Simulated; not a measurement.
# Pb: relaxing cell and atoms

The task, for Pb: one run (relaxing cell and atoms).

Method: DFT PBEsol, scalar-relativistic, plane waves, PAW.

**Experimental background.**

Lead (fcc): core levels, phonon energies and bond length

For metallic lead, X-ray photoelectron spectroscopy places the 4f7/2 level 136.86 eV below the Fermi level in a foil cleaned in situ by argon sputtering [1]. The metallic component of a partly oxidised Sn–Pb deposit on silicon gives 136.9 eV for 4f7/2 and 141.9 eV for 4f5/2, with C 1s set at 284.5 eV [3]. The foil is the better reference for an absolute level, since its energy does not rest on a carbon line. The 5.0 eV separation in the deposit is free of that choice, but it lies slightly above the usual splitting of roughly 4.9 eV and so tests the spin-orbit splitting only coarsely. The 5d5/2 level, at about 18 eV in a Pb wedge on Bi₂Se₃ [2], serves only to identify the state.

Tunnelling at 2.1 K between a silver-capped Pb film and a similarly capped Pb tip shows strong-coupling structure at 4.5 meV (transverse phonons) and 8.5 meV (longitudinal), measured from 2Δ [4]. These energies belong beside peaks in the calculated phonon density of states, not zone-centre frequencies: fcc lead, with one atom per primitive cell, has no optical modes.

The nearest-neighbour distance, quoted as an experimental value, is 3.5 Å [2]; this rounding is too coarse to separate common density functionals.

Sources

[1] "Unusual Valence State in the Antiperovskites Sr$_3$SnO and Sr$_3$PbO Revealed by X-ray Photoelectron Spectroscopy" (2019, arXiv:1909.12270)
[2] "On the floating of the topological surface state on top of a thick lead layer: The case of the Pb/Bi2Se3 interface" (2023, arXiv:2308.13316)
[3] "Sn/Pb ratio variation in spherical structures deposited on silicon surface using plasma focus" (2023, doi:10.1016/j.heliyon.2023.e17098)
[4] "Josephson scanning tunneling microscopy: A local and direct probe of the superconducting order parameter" (2009, arXiv:0909.3112)

The values used for the comparison:

From a printed reference work (textbook), for a bulk crystal of Pb at 300 K: lattice constant a 4.9502 Å.

How close the calculation comes is told at the end.

## (1) Starting point

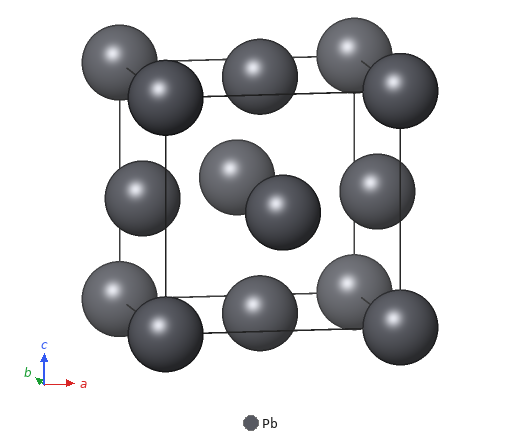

Start, viewed slightly off an axis; lead dark grey. Atoms on the faces are drawn again on the opposite ones. The cell drawn here is the conventional one, which holds 4 of the cells typed in the input.

Structure file:

```cif
data_structure
_symmetry_space_group_name_H-M 'P 1'
_symmetry_Int_Tables_number 1
_cell_length_a 3.5002
_cell_length_b 3.5002
_cell_length_c 3.5002
_cell_angle_alpha 60.000
_cell_angle_beta 60.000
_cell_angle_gamma 60.000
_cell_volume 30.32
loop_
_atom_site_label
_atom_site_type_symbol
_atom_site_fract_x
_atom_site_fract_y
_atom_site_fract_z
_atom_site_occupancy
Pb1 Pb 0.00000 0.00000 0.00000 1
```

The structure comes from the Crystallography Open Database.

## (2) Relaxing cell and atoms: Pb, no spin

Input file input.yaml:

```yaml
crystal:
  lattice:
    - [0.0, 2.47502, 2.47502]
    - [2.47502, 0.0, 2.47502]
    - [2.47502, 2.47502, 0.0]
  atoms:
    - { symbol: Pb, position: [0.0, 0.0, 0.0] }
scf:
  occupations: { method: methfessel_paxton, width: 0.1 }
output:
  forces: true
  stress: true
  eigenvalues: true
  write_density: true
  write_potential: true
  elf: true
  volumetric_format: npy
kpoints:
  mp_grid: { grid: [18, 18, 18] }
hamiltonian:
  xc: pbesol
relax:
  f_tol: 0.01
  adjacent_minimum: "off"
  cell: { stress_tol: 0.05 }
```

Started as:

```bash
$ dft run input.yaml --threads 1 --pin off --max-ram 3072MiB --backend cpu --events-out ev --progress --plain --runs-dir out
```

Standard output, shortened:

```text
Warning: RAYON_NUM_THREADS=1 ignored (pool sized by the plan → 1); use --threads N
[...]
Pseudopotentials: kind: paw
Pseudopotential: Pb, paw, valence charge 14, recommended cutoff 420 eV (normal), Pb.paw
Functional definition: PBEsol
[...]
Crystal: 1 atoms, lattice volume = 30.323 Å³
Basis set: ecut = 420 eV, 609 PW (Γ), exchange–correlation on 48×48×48 points (8 copies of the dense FFT grid, shifted against one another)
Bands: 11, of which v1, the nominal top of the filled ones, is band 7 counted from 1 (6 counted from 0)
Symmetry: 48 space group operations
Space group: Fm-3m (ITA 225), of the structure as read, at distance tolerance 3.1e-5 Å
k-points: 195 of 5832
[...]
SCF iter   1: F=—  HF=-11754.940515 eV  |F-HF|=—  |Δ(HF+E_count)|=         —  Δρ=1.89e-3  dr2=8.49e-4  ethr=1.77e-3  ⟨swp⟩=5.6  Hψ=14119  notcnv=0
[...]
relax step   1: F+E_penalty+E_count = -11754.93965697 eV  Δ(F+E_penalty+E_count) = +0.000e0 eV  max|allowed force component| = 0.000e0 eV/Å  Δτ_max = 0.0000 Å  P = -0.523 GPa  Ω = 30.323 Å³  (5 SCF iters, dr2 threshold 1.00e-7 eV, accepted)
[...]
relax step   2: F+E_penalty+E_count = -11754.94027850 eV  Δ(F+E_penalty+E_count) = -6.215e-4 eV  max|allowed force component| = 0.000e0 eV/Å  Δτ_max = 0.0000 Å  P = +0.018 GPa  Ω = 29.962 Å³  energy of the carried Pulay correction = +4.444e-5 eV  (4 SCF iters, dr2 threshold 1.00e-7 eV, accepted)
[...]
relax step   3: F+E_penalty+E_count = -11754.94023348 eV  Δ(F+E_penalty+E_count) = +4.502e-5 eV  max|allowed force component| = 0.000e0 eV/Å  Δτ_max = 0.0000 Å  P = +0.017 GPa  Ω = 29.962 Å³  stress off target by 1.75e-2 GPa  SCF on the basis re-selected at this cell (its energy is not [...]
SCF converged after 4 iterations
Stability not checked: this state was not tested for a lower state beside it, because cold or Methfessel-Paxton smearing, or corrected tetrahedra, fill the levels in a way that the test cannot read (fill_not_monotonic; see scf.lower_state_search)
Free energy (F): -11754.940233 eV
[...]
E sigma→0 (E₀):  -11754.939964 eV
Entropy (-TS):   -0.001079 eV (-1.079 meV/atom)
Fermi energy:    11.004539 eV
[...]
--- Forces (eV/Å), atoms counted from 1 ---
  atom   1  Pb    -0.00000000     0.00000000     0.00000000
[...]
--- Stress (GPa, compression-positive) ---
        0.017477       0.000000       0.000000
        0.000000       0.017477       0.000000
        0.000000       0.000000       0.017477
  P = ⅓ Tr σ = 0.0175 GPa (0.175 kbar)
--- Band table (eV; the first three rows and the last of 195) ---
  k-point 0: bands = ["-6.0504", "-6.0504", "-6.0504", "-5.9036", "-5.9036", "-0.8786", "18.4715", "18.4715", "18.4715", "20.7131", "22.4336"]
[...]
--- Relaxed structure (2 steps of the walk, 2 accepted, 1 SCFs on fresh bases) ---
  F+E_penalty+E_count = -11754.94023348 eV   max|allowed force component| = 0.000e0 eV/Å   (the final SCF, on the basis selected at the relaxed cell)
  cell:  # Å, volume = 29.9624 Å³
    - [7.260905146876214e-34, 2.465180144522123, 2.465180144522123]
    - [2.465180144522123, -1.0190744065791179e-34, 2.465180144522123]
    - [2.465180144522123, 2.465180144522123, 1.6559959106910663e-34]
  atoms:
    - { symbol: Pb, position: [0.0, 0.0, 0.0] }
```

It took 15 s on 1 thread of Intel Xeon Platinum 8488C (Sapphire Rapids), shared host; peak memory 0.39 GiB.

Relaxation path:

```
step  energy from step 1 (eV/cell)  largest force component (eV/Å)  pressure (GPa)  volume (Å³)
   1                        0.0000                          0.0000           -0.52        30.32
   2                       -0.0006                          0.0000            0.02        29.96
   3                       -0.0006                          0.0000            0.02        29.96
```

Step 1 is the start. Step 3 repeats the geometry before it on a plane-wave basis chosen anew for that cell, so its energy is not comparable with the rows above.

Lengths and angles in the start's conventional setting:

|  | before | after | change |
| --- | --- | --- | --- |
| a (Å) | 4.950 | 4.930 | -0.4 % |
| b (Å) | 4.950 | 4.930 | -0.4 % |
| c (Å) | 4.950 | 4.930 | -0.4 % |
| volume (Å³/atom) | 30.32 | 29.96 | -1.2 % |
| shortest distance (Å) | 3.500 | 3.486 | -0.4 % |
| space group (0.01 Å) | Fm-3m | Fm-3m | same |

Forces and stress were held to the start's 48 operations: a distortion of lower symmetry was not tested.

The maps below are laid out on the conventional cell.

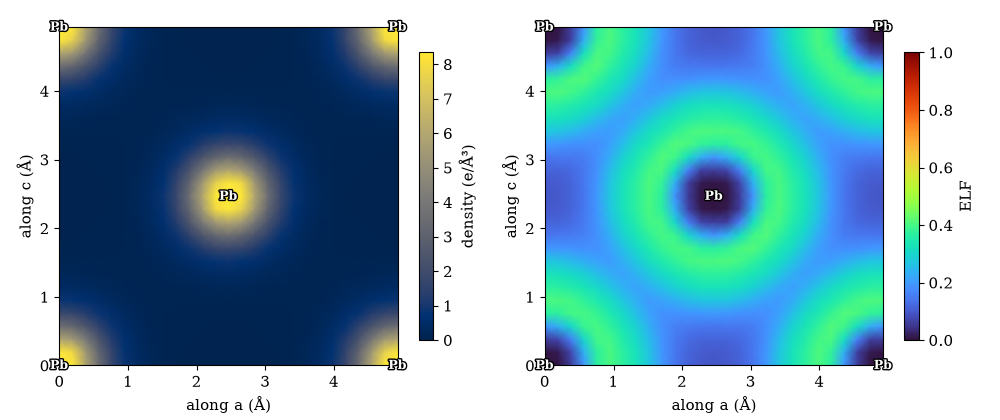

Density (left) and ELF (right) in the ac plane at y = 0.000 (fractional), which holds Pb. Only atoms in the plane are labelled; the density scale stops at 8.34 e/Å³. Both are smooth PAW fields of the valence electrons: close to the nuclei they are not physical.

## (3) Results

```
step  volume (Å³/atom)  pressure (GPa)  energy (eV)  gap on the mesh (eV)  time
   2             29.96             0.0   -11754.940                  0.00  15 s
```

| quantity | value |
| --- | --- |
| relaxed cell, step 2 (conventional) | a = 4.930 Å, b = 4.930 Å, c = 4.930 Å, α = 90.00°, β = 90.00°, γ = 90.00° |

Measured lattice constant a of Pb: 4.9502 Å (300 K; a printed reference work (textbook)). This calculation gives 4.930 Å (-0.4 %). That is the cell relaxed with PBEsol, without thermal expansion or zero-point motion. These runs have no spin-orbit coupling; with Pb it would split and shift bands.
